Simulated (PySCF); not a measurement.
# CH2Cl2 (dichloromethane): levels of theory compared

We compute a comparison of 6 runs (B2PLYP/aug-cc-pVDZ, CAM-B3LYP/aug-cc-pVDZ, M06-2X/aug-cc-pVDZ, PBE/aug-cc-pVDZ, PBE0/aug-cc-pVDZ, wB97X/aug-cc-pVDZ) of CH2Cl2 (dichloromethane). 

The results are computed with PySCF 2.14.0.

1 further run of the same task is left out (set aside as unsound or not needed).

**What is known from experiment.**

The compiled enthalpy of formation of gaseous CH₂Cl₂ from the elements at 298 K is −22.1 kcal/mol [1] or −95.40 kJ/mol [2], the former being about 3 kJ/mol less negative. The compiled value for 0 K is −88.5 kJ/mol [3], and should be compared with the other two only after thermal correction. Vaporisation of the pure liquid at 298.15 K takes 28.56 kJ/mol [2]. Atomization of the gas to C, 2 H and 2 Cl is put at 355 kcal/mol [15], a rounded figure that rests on an older heat of formation. A static atomization energy is larger than the measured enthalpy, because the molecule's zero-point energy of roughly 18 kcal/mol is only partly offset by thermal terms of a few kcal/mol.

Compiled electric dipole moments are 5.40 × 10⁻³⁰ C m [5], an older value, 5.34 × 10⁻³⁰ C m [6] and 1.60 D [7]; the last two agree on conversion. The compiled mean polarizability volume is 6.80 × 10⁻²⁴ cm³ [6]. The first ionisation energy is given as 11.32 eV [8], and gas-phase photoelectron spectroscopy places the Cl 2s level at 277.6 eV [12]. Resonant annihilation of positrons in the low-pressure gas gives a measured binding energy of 32 ± 4 meV for a positron attached to the neutral molecule [4].

For ³⁵Cl, the compiled quadrupole coupling components along the a, b and c inertial axes are −41.8, 2.6 and 39.2 MHz [13]. The b component is an old value, and later work gives a somewhat smaller one. These axes do not follow the C–Cl bonds, so a computed tensor has to be rotated into the inertial frame before comparison. An older coupling constant along the bond, from hyperfine structure in the microwave rotational spectrum of the gas, has a magnitude of 78.4 MHz [14]. This is exactly twice the c component, which suggests that it was derived from the same kind of data by assuming a field gradient symmetric about the bond, so it should not be taken as an independent check.

Compiled NMR parameters are a methylene ¹H shift of 5.3 ppm [11], a one-bond C–H coupling of 178.0 Hz [9] and a geminal H–H coupling of −7.5 Hz [10]. They most likely refer to the liquid or a solution rather than the gas, and so serve as general guides rather than fine tests of a calculation on the isolated molecule.

Sources

[1] a printed reference work, on standard thermodynamic properties of inorganic and organic compounds
[2] a printed reference work, on physical properties of chlorinated organic solvents
[3] a printed reference work, on enthalpies of formation of small atmospheric molecules
[4] "Effect of chlorination on positron binding to hydrocarbons: experiment and theory" (2021, arXiv:2104.05338)
[5] a printed reference work, on molecular polarisabilities and hyperpolarisabilities of small molecules
[6] a printed reference work, on molecular dipole moments, polarizabilities and electron affinities
[7] a printed reference work, on intermolecular forces, dipole moments and molecular polarizabilities
[8] a printed reference work, on gas-phase proton affinities and ionisation energies
[9] a printed reference work, on carbon-13 NMR shifts and coupling constants
[10] a printed reference work, on proton NMR spin systems and coupling constants
[11] a printed reference work, on proton NMR shifts, units and azeotrope tables
[12] a printed reference work, on core-electron binding energies of compounds by photoelectron spectroscopy
[13] a printed reference work, on nuclear quadrupole coupling constants in molecules
[14] a printed reference work, on nuclear quadrupole resonance coupling constants and chemical shifts
[15] a printed reference work, on atomization energies and formation heats of organic molecules

The runs below aren't set against these values.

### 1 The system as given

CH2Cl2: 5 atoms, total charge 0, spin state singlet. As SMILES, `ClCCl`. The shape is that of a PBE0-D4/def2-TZVP optimisation.

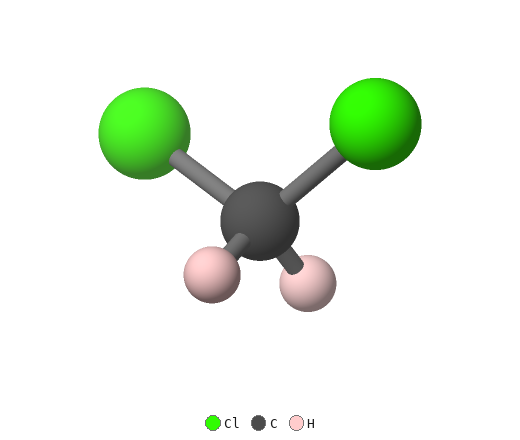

The structure, seen from a chosen angle (chlorine green, carbon dark grey, hydrogen pink).

### 2 The energy at B2PLYP/aug-cc-pVDZ (run 1)

File run.py:

```python
from pyscf import gto, dft, mp

molecule = gto.Mole()
molecule.atom = '''
Cl     3.081671    -0.639994     0.501458
C     -0.191032    -0.156224     0.118845
Cl    -0.896146     2.427259    -1.860927
H     -0.992125    -1.845696    -0.725825
H     -1.002330     0.214673     1.966468
'''
molecule.verbose = 3
molecule.max_memory = 1860
molecule.unit = 'bohr'
molecule.charge = 0
molecule.spin = 0
molecule.basis = 'aug-cc-pvdz'
molecule.build()

mf = dft.RKS(molecule)
mf.xc = '0.53*HF + 0.47*B88, 0.73*LYP'
mf.conv_tol = 1e-10
mf.grids.level = 5
mf.kernel()
if not mf.converged:
    mf = mf.newton().run(mf.mo_coeff, mf.mo_occ)

pt = mp.MP2(mf, frozen=11).run()
etot = mf.e_tot + 0.27 * pt.e_corr
print('PT2 part  %.8f' % (0.27 * pt.e_corr))
print('E(%s) = %.9f' % ('B2PLYP', etot))
```

Started as:

```console
$ OMP_NUM_THREADS=1 python run.py
```

The program printed:

```text
converged SCF energy = -959.242828204322
E(RMP2) = -959.787589887577  E_corr = -0.544761683255291
E(SCS-RMP2) = -959.77305953921  E_corr = -0.530231334888293
PT2 part  -0.14708565
E(B2PLYP) = -959.389913859
```

Run time: 14 s. Hardware: 1 thread of Arm Neoverse V1, shared host; peak memory 0.47 GiB.

### 3 The energy at CAM-B3LYP/aug-cc-pVDZ (run 2)

File input.py:

```python
from pyscf import gto, dft

mol = gto.Mole()
mol.atom = [
    ('Cl', (1.630750, -0.338670, 0.265360)),
    ('C', (-0.101090, -0.082670, 0.062890)),
    ('Cl', (-0.474220, 1.284450, -0.984760)),
    ('H', (-0.525010, -0.976700, -0.384090)),
    ('H', (-0.530410, 0.113600, 1.040610)),
]
mol.max_memory = 1860
mol.verbose = 3
mol.spin = 0
mol.basis = 'aug-cc-pvdz'
mol.build()

mf = dft.RKS(mol)
mf.xc = 'cam-b3lyp'
mf.grids.level = 5
mf.conv_tol = 1e-10
mf.kernel()
if not mf.converged:
    mf = mf.newton().run(mf.mo_coeff, mf.mo_occ)

etot = mf.e_tot
print(f'total energy: {etot:.8f} hartree')
```

Started as:

```console
$ OMP_NUM_THREADS=1 python input.py
```

The program printed:

```text
converged SCF energy = -959.721452493363
total energy: -959.72145249 hartree
```

Run time: 23 s. Hardware: 1 thread of Arm Neoverse V1, shared host; peak memory 0.47 GiB.

Runs 3 to 4 aren't shown in full; the table further down has their settings and results.

### 4 A single-point energy at PBE0/aug-cc-pVDZ (run 5)

File input.py:

```python
# ClCCl
from pyscf import gto, dft

system = gto.M(
    atom=[
    ('Cl', (1.630750, -0.338670, 0.265360)),
    ('C', (-0.101090, -0.082670, 0.062890)),
    ('Cl', (-0.474220, 1.284450, -0.984760)),
    ('H', (-0.525010, -0.976700, -0.384090)),
    ('H', (-0.530410, 0.113600, 1.040610)),
],
    basis='aug-cc-pvdz',
    max_memory=1860,
    spin=0,
    verbose=4,
)

mf = dft.RKS(system)
mf.xc = 'pbe0'
mf.conv_tol = 1e-10
mf.grids.level = 5
mf.kernel()
if not mf.converged:
    mf = mf.newton().run(mf.mo_coeff, mf.mo_occ)

etot = mf.e_tot
print('E = %.10f Eh' % etot)
```

Started as:

```console
$ OMP_NUM_THREADS=1 python input.py
```

The program printed:

```text
PySCF version 2.14.0

[... 70 lines left out ...]
converged SCF energy = -959.371444688027
E = -959.3714446880 Eh
```

Wall time 13 s (1 thread of Arm Neoverse V1, shared host); peak memory 0.47 GiB.

### 5 The energy at wB97X/aug-cc-pVDZ (run 6)

File calc.py:

```python
from pyscf import gto, dft

system = gto.M(
    atom='''
Cl     1.630750    -0.338670     0.265360
C     -0.101090    -0.082670     0.062890
Cl    -0.474220     1.284450    -0.984760
H     -0.525010    -0.976700    -0.384090
H     -0.530410     0.113600     1.040610
''',
    charge=0,
    max_memory=1860,
    verbose=3,
    basis='aug-cc-pvdz',
)

mf = dft.RKS(system, xc='wb97x')
mf.grids.level = 5
mf.conv_tol = 1e-10
mf.kernel()
if not mf.converged:
    mf = mf.newton().run(mf.mo_coeff, mf.mo_occ)

e_final = mf.e_tot
print('E(%s) = %.9f' % ('WB97X', e_final))
```

Started as:

```console
$ OMP_NUM_THREADS=1 python calc.py
```

The program printed:

```text
converged SCF energy = -959.705420314899
E(WB97X) = -959.705420315
```

Run time: 23 s. Hardware: 1 thread of Arm Neoverse V1, shared host; peak memory 0.47 GiB.

### 6 Overview of the runs

```
run                  level  frozen core orbitals  energy (Eh)  dipole moment (D)  HOMO energy (eV)  LUMO energy (eV)  wall time
  1     B2PLYP/aug-cc-pVDZ                    11  -959.389914               1.75            -10.02              0.22       14 s
  2  CAM-B3LYP/aug-cc-pVDZ                     –  -959.721452               1.70            -10.17              0.20       23 s
  3     M06-2X/aug-cc-pVDZ                     –  -959.661682               1.70            -10.07             -0.20       28 s
  4        PBE/aug-cc-pVDZ                     –  -959.290384               1.61             -7.33             -1.32       14 s
  5       PBE0/aug-cc-pVDZ                     –  -959.371445               1.68             -8.76             -0.42       13 s
  6      wB97X/aug-cc-pVDZ                     –  -959.705420               1.72            -11.25              1.13       23 s
```

### 7 What came out

```
            quantity          value
 run 6: total energy  -959.70542 Eh
run 6: dipole moment         1.72 D
  run 6: HOMO energy      -11.25 eV
  run 6: LUMO energy        1.13 eV
run 6: HOMO–LUMO gap       12.38 eV
```

The dipole moment (its size) runs from 1.61 D (PBE/aug-cc-pVDZ) to 1.75 D (B2PLYP/aug-cc-pVDZ). A double hybrid's value is that of its SCF part. The HOMO–LUMO gap runs from 6.01 eV (PBE/aug-cc-pVDZ) to 12.38 eV (wB97X/aug-cc-pVDZ). Totals of different functionals can't be ranked against each other. All runs together took 1.9 min, the longest 28 s.
